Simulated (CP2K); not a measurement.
**SF2 (sulfur difluoride) at BLYP-D3(BJ)/def2-QZVP (lebedev grid 110, ngrids 5, radial grid 75, three body dispersion yes)**

Aim: energy and gradient of SF2 (sulfur difluoride). 

Program for the calculation: CP2K 2026.2.

1 further run of the same task is left out (set aside as unsound or not needed).

**Experimental background.**

Sulfur difluoride (SF$_2$), free molecule

Sulfur difluoride is a bent triatomic molecule with a singlet ground state, $\tilde{X}\,^1A_1$ [5]. The data below refer to the gas, except for one set of vibrational frequencies measured in a matrix.

Microwave spectroscopy gives an S–F bond length of $1.5921$ Å and an F–S–F angle of $98.20^\circ$, as compiled in a reference work [2]. A second compilation lists $158.8$ pm and $98^\circ$ [1]. The two lengths differ by about $0.4$ pm, while the angles agree to the nearest degree.

The electric dipole moment is tabulated as $3.50 \times 10^{-30}$ C m [3] and as $1.05$ D [4], which are the same value to the precision quoted.

For the vibrational fundamentals of the ground state, a compilation of gas-phase spectroscopy gives $840$ cm$^{-1}$ for the symmetric stretch $\nu_1$, $357$ cm$^{-1}$ for the bend $\nu_2$ and $809$ cm$^{-1}$ for the antisymmetric stretch $\nu_3$ [7]. Later high-resolution work on the gas places $\nu_3$ a few wavenumbers higher. Compiled values for the matrix-isolated molecule are $825.4$, $357.5$ and $799.2$ cm$^{-1}$ in the same order [6]. The matrix values of the two stretches are thus lower by about $15$ and $10$ cm$^{-1}$, whereas the bend is almost unchanged. Anharmonicity puts the observed stretching fundamentals below the corresponding harmonic frequencies, by roughly $10$ cm$^{-1}$.

Three $5p$ Rydberg states have been observed by mass-selective (3+1) resonance-enhanced multiphoton ionization of $^{32}$SF$_2$, made by a pulsed discharge through SF$_6$ and argon in a molecular beam [5]. Their 0–0 band origins, given as three-photon energies above the vibrationless level of the ground state, are $71837$ cm$^{-1}$ for $\tilde{K}(5p_1)$, $72134$ cm$^{-1}$ for $\tilde{L}(5p_2)$ and $72336$ cm$^{-1}$ for $\tilde{M}(5p_3)$ [5]. These are energies between vibrational levels, and neither vertical excitation energies nor maxima of one-photon absorption. The symmetric S–F stretch, read from the band intervals of each progression, is $915$ cm$^{-1}$ in $\tilde{K}$, $912$ cm$^{-1}$ in $\tilde{L}$ and $926$ cm$^{-1}$ in $\tilde{M}$ [5]. These three frequencies describe the excited states and are to be compared with calculations on those states, not on the ground state.

Sources

[1] a printed reference work, on bonding and geometry of period 3 fluorides
[2] a printed reference work, on gas-phase molecular structures of inorganic molecules
[3] a printed reference work, on dipole and quadrupole moments of gas molecules
[4] a printed reference work, on electric dipole moments of small molecules
[5] "Observation of the 5p Rydberg states of sulfur difluoride radical by resonance-enhanced multiphoton ionization spectroscopy" (2008, arXiv:0808.1200)
[6] a printed reference work, on vibrational frequencies of triatomic metal halide molecules
[7] a printed reference work, on vibrational frequencies of triatomic metal halides

The runs below aren't set against these values.

### Step 1. The system as given

SF2: 3 atoms, total charge 0, spin state singlet. SMILES: `FSF`. The shape is that of a GFN2-xTB optimisation.

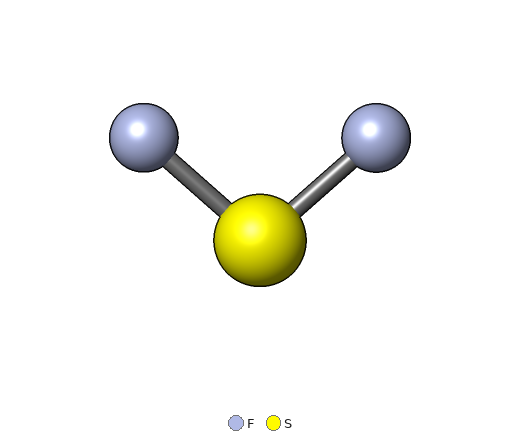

The structure, seen from a chosen angle (fluorine light blue, sulfur yellow).

### Step 2. Energy and forces at BLYP-D3(BJ)/def2-QZVP (lebedev grid 110, ngrids 5, radial grid 75, three body dispersion yes)

File molecule.inp:

```
&FORCE_EVAL
  METHOD Quickstep
  &DFT
    BASIS_SET_FILE_NAME ./def2_qzvp.basis
    POTENTIAL_FILE_NAME POTENTIAL
    CHARGE 0
    MULTIPLICITY 1
    # Quickstep
    &QS
      METHOD GAPW
      EPS_DEFAULT 1.0E-10
    &END QS
    &MGRID
      CUTOFF 220
      REL_CUTOFF 60
      NGRIDS 5
    &END MGRID
    # no periodic images
    &POISSON
      PERIODIC NONE
      POISSON_SOLVER MULTIPOLE
    &END POISSON
    # SCF settings
    &SCF
      SCF_GUESS ATOMIC
      EPS_SCF 1.0E-06
      MAX_SCF 30
      &OT ON
        MINIMIZER DIIS
        PRECONDITIONER FULL_ALL
      &END OT
      &OUTER_SCF
        EPS_SCF 1.0E-06
        MAX_SCF 5
      &END OUTER_SCF
    &END SCF
    &XC
      &XC_FUNCTIONAL
        &GGA_X_B88
        &END GGA_X_B88
        &GGA_C_LYP
        &END GGA_C_LYP
      &END XC_FUNCTIONAL
      &VDW_POTENTIAL
        POTENTIAL_TYPE PAIR_POTENTIAL
        &PAIR_POTENTIAL
          TYPE DFTD3(BJ)
          PARAMETER_FILE_NAME dftd3.dat
          REFERENCE_FUNCTIONAL BLYP
          R_CUTOFF 15
          CALCULATE_C9_TERM T
        &END PAIR_POTENTIAL
      &END VDW_POTENTIAL
    &END XC
    # extra output
    &PRINT
      &MOMENTS
        PERIODIC F
        REFERENCE COM
        MAX_MOMENT 1
      &END MOMENTS
      &MO_CUBES
        NLUMO 5
        NHOMO -1
        WRITE_CUBE F
      &END MO_CUBES
      &HIRSHFELD OFF
      &END HIRSHFELD
    &END PRINT
  &END DFT
  # structure
  &SUBSYS
    &CELL
      ABC [angstrom] 11.1 12.4 10.7
      PERIODIC NONE
    &END CELL
    &COORD
      F      0.454740     1.131520     0.375070
      S     -0.626960     0.131720    -0.328340
      F      0.172220    -1.263230    -0.046730
    &END COORD
    &TOPOLOGY
      &CENTER_COORDINATES
      &END CENTER_COORDINATES
    &END TOPOLOGY
    &KIND F
      BASIS_SET def2-QZVP
      POTENTIAL ALL
      LEBEDEV_GRID 110
      RADIAL_GRID 75
    &END KIND
    &KIND S
      BASIS_SET def2-QZVP
      POTENTIAL ALL
      LEBEDEV_GRID 110
      RADIAL_GRID 75
    &END KIND
  &END SUBSYS
  &PRINT
    &FORCES ON
    &END FORCES
  &END PRINT
&END FORCE_EVAL
&GLOBAL
  PROJECT_NAME molecule
  RUN_TYPE ENERGY_FORCE
  PRINT_LEVEL MEDIUM
&END GLOBAL
```

Command:

```console
$ OMP_NUM_THREADS=1 cp2k.psmp -i molecule.inp > molecule.out 2>&1
```

The program printed:

```text
CP2K| version string:                                       CP2K version 2026.2
 CP2K| Input file name                                              molecule.inp

 GLOBAL| Basis set file name                                   ./def2_qzvp.basis
 GLOBAL| Potential file name                                           POTENTIAL
 GLOBAL| Coordinate file name                                      __STD_INPUT__
 GLOBAL| Method name                                                        CP2K
 GLOBAL| Project name                                                   molecule
 GLOBAL| Run type                                                   ENERGY_FORCE
 GLOBAL| FFT library                                                       FFTW3
 GLOBAL| Diagonalization library                                       ScaLAPACK
 GLOBAL| Global print level                                               MEDIUM
 GLOBAL| Total number of message passing processes                             1
 GLOBAL| Number of threads for this process                                    1
 GLOBAL| CPU model name                                                  UNKNOWN

 CELL| Volume [angstrom^3]:                                          1472.748000
 CELL| Vector a [angstrom]:      11.100     0.000     0.000   |a| =    11.100000
 CELL| Vector b [angstrom]:       0.000    12.400     0.000   |b| =    12.400000
 CELL| Vector c [angstrom]:       0.000     0.000    10.700   |c| =    10.700000
 CELL| Angle (b,c), alpha [degree]:                                    90.000000
 CELL| Angle (a,c), beta  [degree]:                                    90.000000
 CELL| Angle (a,b), gamma [degree]:                                    90.000000
 CELL| Numerically orthorhombic:                                             YES
 CELL| Periodicity                                                          NONE

 GENERATE|  Preliminary Number of Bonds generated:                             0
 GENERATE|  Achieved consistency in connectivity generation.

 PW_GRID| Information for grid number                                          1
 PW_GRID| Cutoff [a.u.]                                                     20.7
 PW_GRID| spherical cutoff:                                                   NO
 PW_GRID|   Bounds   1              0      49                Points:          50
 PW_GRID|   Bounds   2              0      49                Points:          50
 PW_GRID|   Bounds   3              0      49                Points:          50
 PW_GRID| Volume element (a.u.^3)  0.7951E-01     Volume (a.u.^3)      9938.5963
 PW_GRID| Grid span                                                    HALFSPACE

 DFT| Spin restricted Kohn-Sham (RKS) calculation                            RKS
 DFT| Multiplicity                                                             1
 DFT| Number of spin states                                                    1
 DFT| Charge                                                                   0
 DFT| Self-interaction correction (SIC)                                       NO
 DFT| Cutoffs: density                                              1.000000E-10
 DFT|          gradient                                             1.000000E-10
 DFT|          tau                                                  1.000000E-10
 DFT|          cutoff_smoothing_range                               0.000000E+00
 DFT| XC density smoothing                                                  NONE
 DFT| XC derivatives                                                          PW

 FUNCTIONAL| GGA_X_B88:
 FUNCTIONAL| {scale=1.000, spin-unpolarized}
 FUNCTIONAL| GGA_C_LYP:
 FUNCTIONAL| {scale=1.000, spin-unpolarized}

 vdW POTENTIAL|                                                   Pair Potential
 vdW POTENTIAL|          DFT-D3 (Version 3.1)
 vdW POTENTIAL|          Potential Form: S. Grimme et al, JCP 132: 154104 (2010)
 vdW POTENTIAL|          BJ Damping: S. Grimme et al, JCC 32: 1456 (2011)
 vdW POTENTIAL|          Cutoff Radius [Bohr]:                             28.35
 vdW POTENTIAL|          s6 Scaling Factor:                               1.0000
 vdW POTENTIAL|          a1 Damping Factor:                               0.4298
 vdW POTENTIAL|          s8 Scaling Factor:                               2.6996
 vdW POTENTIAL|          a2 Damping Factor:                               4.2359
 vdW POTENTIAL|          Cutoff for CN calculation:                   0.1000E-05

[... 183 lines left out ...]
  Step     Update method      Time    Convergence         Total energy    Change
[... 3 lines left out ...]
  Decoupling Energy:                                               0.0003010151
[... 3 lines left out ...]
  Decoupling Energy:                                               0.0001966776
[... 3 lines left out ...]
  Decoupling Energy:                                               0.0001976653
[... 3 lines left out ...]
  Decoupling Energy:                                               0.0001885074
[... 3 lines left out ...]
  Decoupling Energy:                                               0.0001543813
[... 3 lines left out ...]
  Decoupling Energy:                                               0.0001189028
[... 3 lines left out ...]
  Decoupling Energy:                                               0.0001075119
[... 3 lines left out ...]
  Decoupling Energy:                                               0.0001182930
[... 3 lines left out ...]
  Decoupling Energy:                                               0.0001134106
[... 3 lines left out ...]
  Decoupling Energy:                                               0.0001148080
[... 3 lines left out ...]
  Decoupling Energy:                                               0.0001146375
[... 3 lines left out ...]
  Decoupling Energy:                                               0.0001138561
[... 3 lines left out ...]
  Decoupling Energy:                                               0.0001141127
[... 3 lines left out ...]
  Decoupling Energy:                                               0.0001145433
[... 3 lines left out ...]
  Decoupling Energy:                                               0.0001147973
[... 14 lines left out ...]
  Hartree energy:                                              53.48395928871464
[... 1 line left out ...]
  Dispersion energy:                                           -0.00222236957394
[... 6 lines left out ...]
  outer SCF iter =    1 RMS gradient =   0.39E-04 energy =       -597.9605434276
[... 14 lines left out ...]
  Decoupling Energy:                                               0.0001148705
[... 3 lines left out ...]
  Decoupling Energy:                                               0.0001146816
[... 3 lines left out ...]
  Decoupling Energy:                                               0.0001145368
[... 4 lines left out ...]
  *** SCF run converged in     6 steps ***
[... 8 lines left out ...]
  Overlap energy of the core charge distribution:               0.00000000679184
  Self energy of the core charge distribution:               -381.07027149843640
  Core Hamiltonian energy:                                   -237.62791252266794
  Hartree energy:                                              53.48401163213966
  Exchange-correlation energy:                                -12.75326824827819
  Dispersion energy:                                           -0.00222236957394

  GAPW| Exc from hard and soft atomic rho1:                   -33.80462572496987
  GAPW| local Eh = 1 center integrals:                         13.81373285468060

  Total energy:                                              -597.96055587031447

  outer SCF iter =    2 RMS gradient =   0.98E-06 energy =       -597.9605558703
  outer SCF loop converged in   2 iterations or   36 steps

 !-----------------------------------------------------------------------------!
                     Mulliken Population Analysis

 #  Atom  Element  Kind  Atomic population                           Net charge
       1     F        1          9.271566                             -0.271566
       2     S        2         15.456844                              0.543156
       3     F        1          9.271590                             -0.271590
 # Total charge                             34.000000                 -0.000000

 !-----------------------------------------------------------------------------!

 ELECTRIC/MAGNETIC MOMENTS
  Reference Point [Bohr]             10.42974120     11.88717791      9.95016259
  Charges
    Electronic=    -34.00000000    Core=    34.00000000    Total=    -0.00000000
  Dipoles are based on the traditional operator.
  Dipole moment [Debye]
    X= -0.1033404E+01 Y=  0.2179458E+00 Z= -0.5412231E+00  Total=      1.1867379

  Eigenvalues of the occupied subspace spin            1
 ---------------------------------------------
     -88.23714012    -24.33026589    -24.33020142     -7.79424463
      -5.82870612     -5.82452868     -5.80750898     -1.14862599
      -1.11286605     -0.67110565     -0.50577772     -0.46061196
      -0.43665910     -0.39300922     -0.38623100     -0.38507510
      -0.21668610
 Fermi Energy [eV] :   -5.896329

  Using OT eigensolver for additional unoccupied orbitals spin            1
  Lowest Eigenvalues of the unoccupied subspace spin            1
 -----------------------------------------------------
 WARNING : did not converge in ot_eigensolver
 number of iterations          299  exceeded maximum
 current gradient / target gradient   7.8715619964746231E-004  /    1.0000000000000001E-005
      -0.11744431     -0.08148498      0.12632962      0.13006644
       0.13959609

 HOMO - LUMO gap [eV] :    2.700506
  Decoupling Energy:                                               0.0001145467

 ENERGY| Total FORCE_EVAL ( QS ) energy [hartree]           -597.960555870504891

 FORCES| Atomic forces [hartree/bohr]
 FORCES|   Atom     x               y               z               |f|
 FORCES|      1 -1.49340089E-03  2.93627687E-03 -4.54628835E-04   3.32545568E-03
 FORCES|      2  3.28452465E-03 -5.85680877E-04  2.01717549E-03   3.89873328E-03
 FORCES|      3 -1.97062681E-03 -2.30610953E-03 -1.25792291E-03   3.28388204E-03
 FORCES| Sum    -1.79503049E-04  4.44864678E-05  3.04623744E-04
 FORCES| Total atomic force                                       3.56365003E-04

 MEMORY| Estimated peak process memory [MiB]                                 662

 -------------------------------------------------------------------------------
 ----                             MULTIGRID INFO                            ----
 -------------------------------------------------------------------------------
 count for grid        1:          24348          cutoff [a.u.]          110.00
 count for grid        2:           1380          cutoff [a.u.]           36.67
 count for grid        3:            240          cutoff [a.u.]           12.22
 count for grid        4:             10          cutoff [a.u.]            4.07
 count for grid        5:              0          cutoff [a.u.]            1.36
 total gridlevel count  :          25978

 -------------------------------------------------------------------------------
 -                                                                             -
 -                                T I M I N G                                  -
 -                                                                             -
 -------------------------------------------------------------------------------
 SUBROUTINE                       CALLS  ASD         SELF TIME        TOTAL TIME
                                MAXIMUM       AVERAGE  MAXIMUM  AVERAGE  MAXIMUM
 CP2K                                 1  1.0    0.031    0.031   34.366   34.366
 qs_forces                            1  2.0    0.000    0.000   33.935   33.935
 qs_energies                          1  3.0    0.000    0.000   33.080   33.080
 scf_env_do_scf                       1  4.0    0.000    0.000   31.878   31.878
 scf_env_do_scf_inner_loop           36  5.0    0.002    0.002   30.255   30.255
 rebuild_ks_matrix                   37  6.9    0.000    0.000   28.690   28.690
 qs_ks_build_kohn_sham_matrix        37  7.9    0.005    0.005   28.690   28.690
 qs_ks_update_qs_env                 38  6.0    0.000    0.000   27.886   27.886
 fft_wrap_pw1pw2                    740 11.2    0.010    0.010   12.095   12.095
 fft_wrap_pw1pw2_110                444 12.7    0.100    0.100   11.713   11.713
 qs_vxc_create                       37  8.9    0.001    0.001   11.706   11.706
 xc_vxc_pw_create                    37  9.9    0.217    0.217   11.705   11.705
 fft3d_s                            741 13.2    7.034    7.034    7.041    7.041
 calculate_vxc_atom                  37  8.9    0.668    0.668    6.905    6.905
 xc_pw_derive                       222 11.9    0.002    0.002    6.651    6.651
 -------------------------------------------------------------------------------

 -------------------------------------------------------------------------------
```

It took 35 s on 1 thread of Arm Neoverse V2, shared host; peak memory 0.65 GiB.

### Step 3. Results

Level: BLYP-D3(BJ)/def2-QZVP (lebedev grid 110, ngrids 5, radial grid 75, three body dispersion yes).

| quantity | value |
| --- | --- |
| total energy | -597.96056 Eh |
| dipole moment | 1.19 D |
| HOMO energy | -5.90 eV |
| LUMO energy | -3.20 eV |
| HOMO–LUMO gap | 2.70 eV |
| dispersion energy | -5.83 kJ/mol |
| largest force on an atom | 0.200 eV/Å |
